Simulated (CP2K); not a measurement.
**HNO2 (nitrous acid) at DFTB2**

What is the vertical ionisation energy of HNO2 (nitrous acid) at DFTB2? 

The calculation is run with CP2K 2026.2.

7 further runs of the same task are left out: 4 that didn't finish, 3 set aside as unsound or not needed.

**What is known from experiment.**

Nitrous acid has planar trans and cis conformers, which need separate calculations. For the ideal gas at 0 K, a reference work gives formation enthalpies from the elements of $-17.37 \pm 0.32$ kcal/mol (trans) and $-16.85 \pm 0.32$ kcal/mol (cis) [1]. Another compilation gives $-78.66$ and $-76.57$ kJ/mol, respectively, for the gas [2]; these fit room temperature rather than 0 K, since the thermal shift makes the formation enthalpy more negative by roughly 6 kJ/mol. Both place trans lower, by $0.52$ kcal/mol [1] and $2.09$ kJ/mol [2]. Zero-point energy makes the 0 K formation enthalpies less negative than static reaction energies, by roughly 5 kcal/mol. The total dipole moment of the gas-phase cis conformer is compiled as $1.423$ D [4].

Infrared spectra were taken at 11 K in solid argon, on material sublimed from electron-irradiated ice and redeposited with the argon; both conformers were identified by comparison with literature band positions [3]. The trans lines include the O–H stretch at $3568.4$ cm$^{-1}$, the N=O stretch at $1688.1$ cm$^{-1}$ and, as the lower member of a close pair, the N–O–H bend at $1263.8$ cm$^{-1}$ [3]. For cis, the N=O stretch lies at $1632.8$ cm$^{-1}$ and the N–O stretch at $850.2$ cm$^{-1}$ [3]. These are anharmonic fundamentals of a molecule held in a matrix. A harmonic calculation should place the O–H stretch higher, by roughly 200 cm$^{-1}$, mostly through anharmonicity, with a smaller contribution from the lowering of this mode by argon.

Sources

[1] a printed reference work, on enthalpies of formation of small gas molecules
[2] a printed reference work, on thermochemical data and chemical exergy of inorganic compounds
[3] "VIZSLA -- Versatile Ice Zigzag Sublimation Setup for Laboratory Astrochemistry" (2021, arXiv:2107.00445)
[4] a printed reference work, on electric dipole moments of small molecules

The runs below aren't set against these values.

## (1) Starting point

HNO2: 4 atoms, total charge 0, spin state singlet. As SMILES, `O=NO`. The coordinates come from a PBE0-D4/def2-TZVP relaxation.

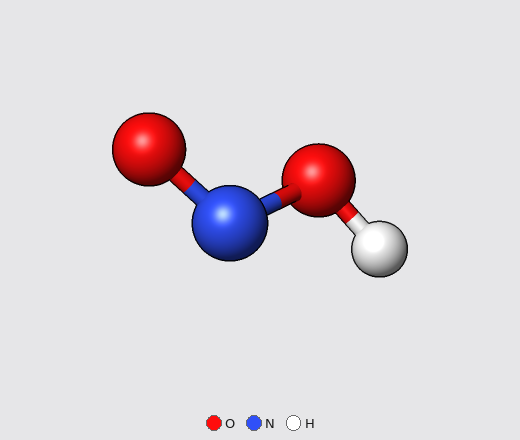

The structure, seen from a chosen angle (oxygen red, nitrogen blue, hydrogen white).

## (2) A single-point energy at DFTB2

Contents of gas.inp:

```
&GLOBAL
   PROJECT_NAME gas
   RUN_TYPE ENERGY
   PRINT_LEVEL MEDIUM
&END GLOBAL
&FORCE_EVAL
   METHOD QUICKSTEP
   &DFT
      CHARGE 0
      MULTIPLICITY 1
      &QS
         METHOD DFTB
         EPS_DEFAULT 1.0E-10
         &DFTB
            SELF_CONSISTENT T
            &PARAMETER
               PARAM_FILE_PATH DFTB/scc
               PARAM_FILE_NAME scc_parameter
               UFF_FORCE_FIELD uff_table
            &END PARAMETER
         &END DFTB
      &END QS
      &POISSON
         PERIODIC NONE
         POISSON_SOLVER ANALYTIC
      &END POISSON
      &SCF
         SCF_GUESS ATOMIC
         EPS_SCF 1.0E-06
         MAX_SCF 40
         &OT ON
            MINIMIZER CG
            PRECONDITIONER FULL_SINGLE_INVERSE
         &END OT
         &OUTER_SCF
            EPS_SCF 1.0E-06
            MAX_SCF 10
         &END OUTER_SCF
      &END SCF
      &PRINT
         &MOMENTS
            PERIODIC F
            REFERENCE COM
            MAX_MOMENT 1
         &END MOMENTS
         &MO_CUBES
            NLUMO 3
            NHOMO -1
            WRITE_CUBE F
         &END MO_CUBES
         &HIRSHFELD OFF
         &END HIRSHFELD
      &END PRINT
   &END DFT
   &SUBSYS
      &CELL
         ABC [angstrom] 10.8 10.9 12.8
         PERIODIC NONE
      &END CELL
      &COORD
         O      0.413650     0.047230     1.437260
         N      0.320150    -0.419400     0.377370
         O     -0.362650     0.434660    -0.492650
         H     -0.371140    -0.062490    -1.321980
      &END COORD
      &TOPOLOGY
         &CENTER_COORDINATES
         &END CENTER_COORDINATES
      &END TOPOLOGY
   &END SUBSYS
&END FORCE_EVAL
```

On the command line:

```bash
$ OMP_NUM_THREADS=1 cp2k.psmp gas.inp > gas.out
```

The program printed:

```text
CP2K| version string:                                       CP2K version 2026.2
 CP2K| Input file name                                                   gas.inp

 GLOBAL| Basis set file name                                           BASIS_SET
 GLOBAL| Potential file name                                           POTENTIAL
 GLOBAL| Coordinate file name                                      __STD_INPUT__
 GLOBAL| Method name                                                        CP2K
 GLOBAL| Project name                                                        gas
 GLOBAL| Run type                                                         ENERGY
 GLOBAL| FFT library                                                       FFTW3
 GLOBAL| Diagonalization library                                       ScaLAPACK
 GLOBAL| Global print level                                               MEDIUM
 GLOBAL| Total number of message passing processes                             1
 GLOBAL| Number of threads for this process                                    1
 GLOBAL| CPU model name                                                  UNKNOWN

 CELL| Volume [angstrom^3]:                                          1506.816000
 CELL| Vector a [angstrom]:      10.800     0.000     0.000   |a| =    10.800000
 CELL| Vector b [angstrom]:       0.000    10.900     0.000   |b| =    10.900000
 CELL| Vector c [angstrom]:       0.000     0.000    12.800   |c| =    12.800000
 CELL| Angle (b,c), alpha [degree]:                                    90.000000
 CELL| Angle (a,c), beta  [degree]:                                    90.000000
 CELL| Angle (a,b), gamma [degree]:                                    90.000000
 CELL| Numerically orthorhombic:                                             YES
 CELL| Periodicity                                                          NONE

 GENERATE|  Preliminary Number of Bonds generated:                             0
 GENERATE|  Achieved consistency in connectivity generation.

 ATOMIC KIND INFORMATION

  1. Atomic kind: O                                     Number of atoms:       2

     AE Potential information for                                         Oxygen
       Gaussian exponent of the core charge distribution:               3.753049
       Electronic configuration (s p d ...):                       4   4   0   0

  2. Atomic kind: N                                     Number of atoms:       1

     AE Potential information for                                       Nitrogen
       Gaussian exponent of the core charge distribution:               3.555556
       Electronic configuration (s p d ...):                       4   3   0   0

  3. Atomic kind: H                                     Number of atoms:       1

     AE Potential information for                                       Hydrogen
       Gaussian exponent of the core charge distribution:              12.500000
       Electronic configuration (s p d ...):                       1   0   0   0

 MOLECULE KIND INFORMATION

 All atoms are their own molecule, skipping detailed information

 TOTAL NUMBERS AND MAXIMUM NUMBERS

  Total number of            - Atomic kinds:                                   3
                             - Atoms:                                          4
                             - Shell sets:                                     0
                             - Shells:                                         7
                             - Primitive Cartesian functions:                  0
                             - Cartesian basis functions:                     13
                             - Spherical basis functions:                     13

  Maximum angular momentum of the orbital basis functions:                     1

  LRI_AUX Basis:
  Total number of            - Shell sets:                                     0
                             - Shells:                                         7
                             - Primitive Cartesian functions:                  0
                             - Cartesian basis functions:                     13
                             - Spherical basis functions:                     13
                               Maximum angular momentum                        1

  RI_HXC Basis:
  Total number of            - Shell sets:                                     0
                             - Shells:                                         7
                             - Primitive Cartesian functions:                  0
                             - Cartesian basis functions:                     13
                             - Spherical basis functions:                     13
                               Maximum angular momentum                        1

  AUX_FIT ADMM-Basis:
  Total number of            - Shell sets:                                     0
                             - Shells:                                         7
                             - Primitive Cartesian functions:                  0
                             - Cartesian basis functions:                     13
                             - Spherical basis functions:                     13
                               Maximum angular momentum                        1

  Nuclear Basis:
  Total number of            - Quantum atomic kinds:                           0
                             - Quantum atoms:                                  0
                             - Shell sets:                                     0
                             - Shells:                                         7
                             - Primitive Cartesian functions:                  0
                             - Cartesian basis functions:                     13
                             - Spherical basis functions:                     13
                               Maximum angular momentum                        1

 MODULE QUICKSTEP: ATOMIC COORDINATES IN ANGSTROM

   Atom Kind Element         X             Y             Z       Z(eff)     Mass
      1    1 O     8      5.792395      5.489600      7.779620   6.0000  15.9994
      2    2 N     7      5.698895      5.022970      6.719730   5.0000  14.0067
      3    1 O     8      5.016095      5.877030      5.849710   6.0000  15.9994
      4    3 H     1      5.007605      5.379880      5.020380   1.0000   1.0079

 SCF PARAMETERS         Density guess:                                    ATOMIC
                        --------------------------------------------------------
                        max_scf:                                              40
                        max_scf_history:                                       0
                        max_diis:                                              4
                        --------------------------------------------------------
                        eps_scf:                                        1.00E-06
                        eps_scf_history:                                0.00E+00
                        eps_diis:                                       0.00E+00
                        eps_eigval:                                     1.00E-05
                        --------------------------------------------------------
                        level_shift [a.u.]:                             0.000000
                        --------------------------------------------------------
                        Outer loop SCF in use
                        No variables optimised in outer loop
                        eps_scf                                         1.00E-06
                        max_scf                                               10
                        No outer loop optimization
                        step_size                                       5.00E-01

 PW_GRID| Information for grid number                                          1
 PW_GRID| Cutoff [a.u.]                                                      1.0
 PW_GRID| spherical cutoff:                                                   NO
 PW_GRID|   Bounds   1             -4       4                Points:           9
 PW_GRID|   Bounds   2             -4       4                Points:           9
 PW_GRID|   Bounds   3             -6       5                Points:          12
 PW_GRID| Volume element (a.u.^3)   10.46         Volume (a.u.^3)     10168.4985
 PW_GRID| Grid span                                                    FULLSPACE

 POISSON| Solver                                                        ANALYTIC
 POISSON| Periodicity                                                       NONE

 Extrapolation method: initial_guess

 Number of electrons:                                                         18
 Number of occupied orbitals:                                                  9
 Number of molecular orbitals:                                                 9

 Number of orbital functions:                                                 13
 Number of independent orbital functions:                                     13

 SCF WAVEFUNCTION OPTIMIZATION

  ----------------------------------- OT ---------------------------------------
  Minimizer      : CG                  : conjugate gradient
  Preconditioner : FULL_SINGLE_INVERSE : inversion of
                                         H + eS - 2*(Sc)(c^T*H*c+const)(Sc)^T
  Precond_solver : DEFAULT
  Line search    : 2PNT                : 2 energies, one gradient
  stepsize       :    0.08000000                  energy_gap     :    0.08000000
  eps_taylor     :   0.10000E-15                  max_taylor     :             4
  ----------------------------------- OT ---------------------------------------

  Step     Update method      Time    Convergence         Total energy    Change
  ------------------------------------------------------------------------------
     1 OT CG       0.80E-01    0.0     0.31812000        -8.2232374749 -8.22E+00
     - OT LS       0.13E+00    0.0                       -8.8745011230
     2 OT CG       0.13E+00    0.0     0.35032765        -8.8998751947 -6.77E-01
     - OT LS       0.41E-01    0.0                       -8.1143491856
     3 OT CG       0.41E-01    0.0     0.25717795        -9.1031659640 -2.03E-01
     - OT LS       0.53E-01    0.0                       -9.2963120319
     4 OT CG       0.53E-01    0.0     0.07325103        -9.3002770344 -1.97E-01
     - OT LS       0.63E-01    0.0                       -9.3161696894
     5 OT CG       0.63E-01    0.0     0.03587816        -9.3166164547 -1.63E-02
     - OT LS       0.57E-01    0.0                       -9.3208868896
     6 OT CG       0.57E-01    0.0     0.01653609        -9.3209311794 -4.31E-03
     - OT LS       0.79E-01    0.0                       -9.3221016511
     7 OT CG       0.79E-01    0.0     0.00986362        -9.3221989229 -1.27E-03
     - OT LS       0.96E-01    0.0                       -9.3227288794
     8 OT CG       0.96E-01    0.0     0.00515424        -9.3227455070 -5.47E-04
     - OT LS       0.75E-01    0.0                       -9.3228530779
     9 OT CG       0.75E-01    0.0     0.00334241        -9.3228621761 -1.17E-04
     - OT LS       0.89E-01    0.0                       -9.3229188779
    10 OT CG       0.89E-01    0.0     0.00219892        -9.3229202784 -5.81E-05
     - OT LS       0.90E-01    0.0                       -9.3229456497
    11 OT CG       0.90E-01    0.0     0.00098188        -9.3229456518 -2.54E-05
     - OT LS       0.13E+00    0.0                       -9.3229522295
    12 OT CG       0.13E+00    0.0     0.00075937        -9.3229528817 -7.23E-06
     - OT LS       0.87E-01    0.0                       -9.3229551536
    13 OT CG       0.87E-01    0.0     0.00052741        -9.3229558140 -2.93E-06
     - OT LS       0.75E-01    0.0                       -9.3229570109
    14 OT CG       0.75E-01    0.0     0.00022933        -9.3229570398 -1.23E-06
     - OT LS       0.96E-01    0.0                       -9.3229573223
    15 OT CG       0.96E-01    0.0     0.00012908        -9.3229573366 -2.97E-07
     - OT LS       0.59E-01    0.0                       -9.3229573703
    16 OT CG       0.59E-01    0.0     0.00006855        -9.3229573939 -5.73E-08
     - OT LS       0.12E+00    0.0                       -9.3229574181
    17 OT CG       0.12E+00    0.0     0.00003236        -9.3229574260 -3.21E-08
     - OT LS       0.96E-01    0.0                       -9.3229574316
    18 OT CG       0.96E-01    0.0     0.00001460        -9.3229574319 -5.91E-09
     - OT LS       0.59E-01    0.0                       -9.3229574323
    19 OT CG       0.59E-01    0.0     0.00000805        -9.3229574326 -7.29E-10
     - OT LS       0.11E+00    0.0                       -9.3229574330
    20 OT CG       0.11E+00    0.0     0.00000420        -9.3229574331 -4.28E-10
     - OT LS       0.81E-01    0.0                       -9.3229574331
    21 OT CG       0.81E-01    0.0     0.00000267        -9.3229574331 -8.38E-11
     - OT LS       0.62E-01    0.0                       -9.3229574332
    22 OT CG       0.62E-01    0.0     0.00000105        -9.3229574332 -2.59E-11
     - OT LS       0.11E+00    0.0                       -9.3229574332
    23 OT CG       0.11E+00    0.0     0.00000055        -9.3229574332 -7.14E-12

  *** SCF run converged in    23 steps ***

  Core Hamiltonian energy:                                     -9.65776210454102
  Repulsive potential energy:                                   0.31780577002128
  Electronic energy:                                            0.01699890135267
  Dispersion energy:                                            0.00000000000000

  Total energy:                                                -9.32295743316707

  outer SCF iter =    1 RMS gradient =   0.55E-06 energy =         -9.3229574332
  outer SCF loop converged in   1 iterations or   45 steps

 MULLIKEN POPULATION ANALYSIS

  # Atom   Element   Kind        Atomic population                    Net charge
       1                1                 6.204891                     -0.204891
       3                1                 6.325273                     -0.325273
       2                2                 4.768833                      0.231167
       4                3                 0.701002                      0.298998
 # Total charge                          18.000000                     -0.000000

 TB_DIPOLE| Dipole type                                             non-periodic
 TB_DIPOLE| Ref. Point [Bohr]      10.36236288      10.35583744      12.75170687
 TB_DIPOLE| Moment [a.u.]          -0.00709600      -0.50398223      -0.83576932
 TB_DIPOLE| Moment [Debye]         -0.01803622      -1.28099494      -2.12431352
 TB_DIPOLE| Derivative [a.u.]       0.00000000       0.00000000       0.00000000

 *** WARNING in qs_scf_post_tb.F:608 :: Printing of MO cube files not ***
 *** implemented for TB methods.                                      ***

 ENERGY| Total FORCE_EVAL ( QS ) energy [hartree]             -9.322957433167069

 MEMORY| Estimated peak process memory [MiB]                                 138

 -------------------------------------------------------------------------------
 ----                             MULTIGRID INFO                            ----
 -------------------------------------------------------------------------------
 total grid count     :             0              cutoff [a.u.]            1.00

 -------------------------------------------------------------------------------
 -                                                                             -
 -                                T I M I N G                                  -
 -                                                                             -
 -------------------------------------------------------------------------------
 SUBROUTINE                       CALLS  ASD         SELF TIME        TOTAL TIME
                                MAXIMUM       AVERAGE  MAXIMUM  AVERAGE  MAXIMUM
 CP2K                                 1  1.0    0.002    0.002    0.187    0.187
 qs_energies                          1  2.0    0.000    0.000    0.166    0.166
 scf_env_do_scf                       1  3.0    0.000    0.000    0.164    0.164
 scf_env_do_scf_inner_loop           45  4.0    0.002    0.002    0.159    0.159
 qs_scf_new_mos                      45  5.0    0.000    0.000    0.148    0.148
 qs_scf_loop_do_ot                   45  6.0    0.000    0.000    0.148    0.148
 ot_scf_mini                         45  7.0    0.000    0.000    0.139    0.139
 dbcsr_multiply_generic             667  9.8    0.009    0.009    0.130    0.130
 ot_mini                             45  8.0    0.000    0.000    0.067    0.067
 qs_ot_get_derivative                23  9.0    0.000    0.000    0.060    0.060
 make_m2s                          1334 10.8    0.004    0.004    0.055    0.055
 qs_ot_get_p                         46  8.0    0.000    0.000    0.047    0.047
 qs_ot_get_derivative_diag           22 10.0    0.000    0.000    0.046    0.046
 multiply_cannon                    667 10.8    0.021    0.021    0.035    0.035
 make_images                       1334 11.8    0.011    0.011    0.030    0.030
 -------------------------------------------------------------------------------

 -------------------------------------------------------------------------------
```

Wall time 0.38 s (1 thread of Arm Neoverse V2, shared host).

[end of part 1 of 2]
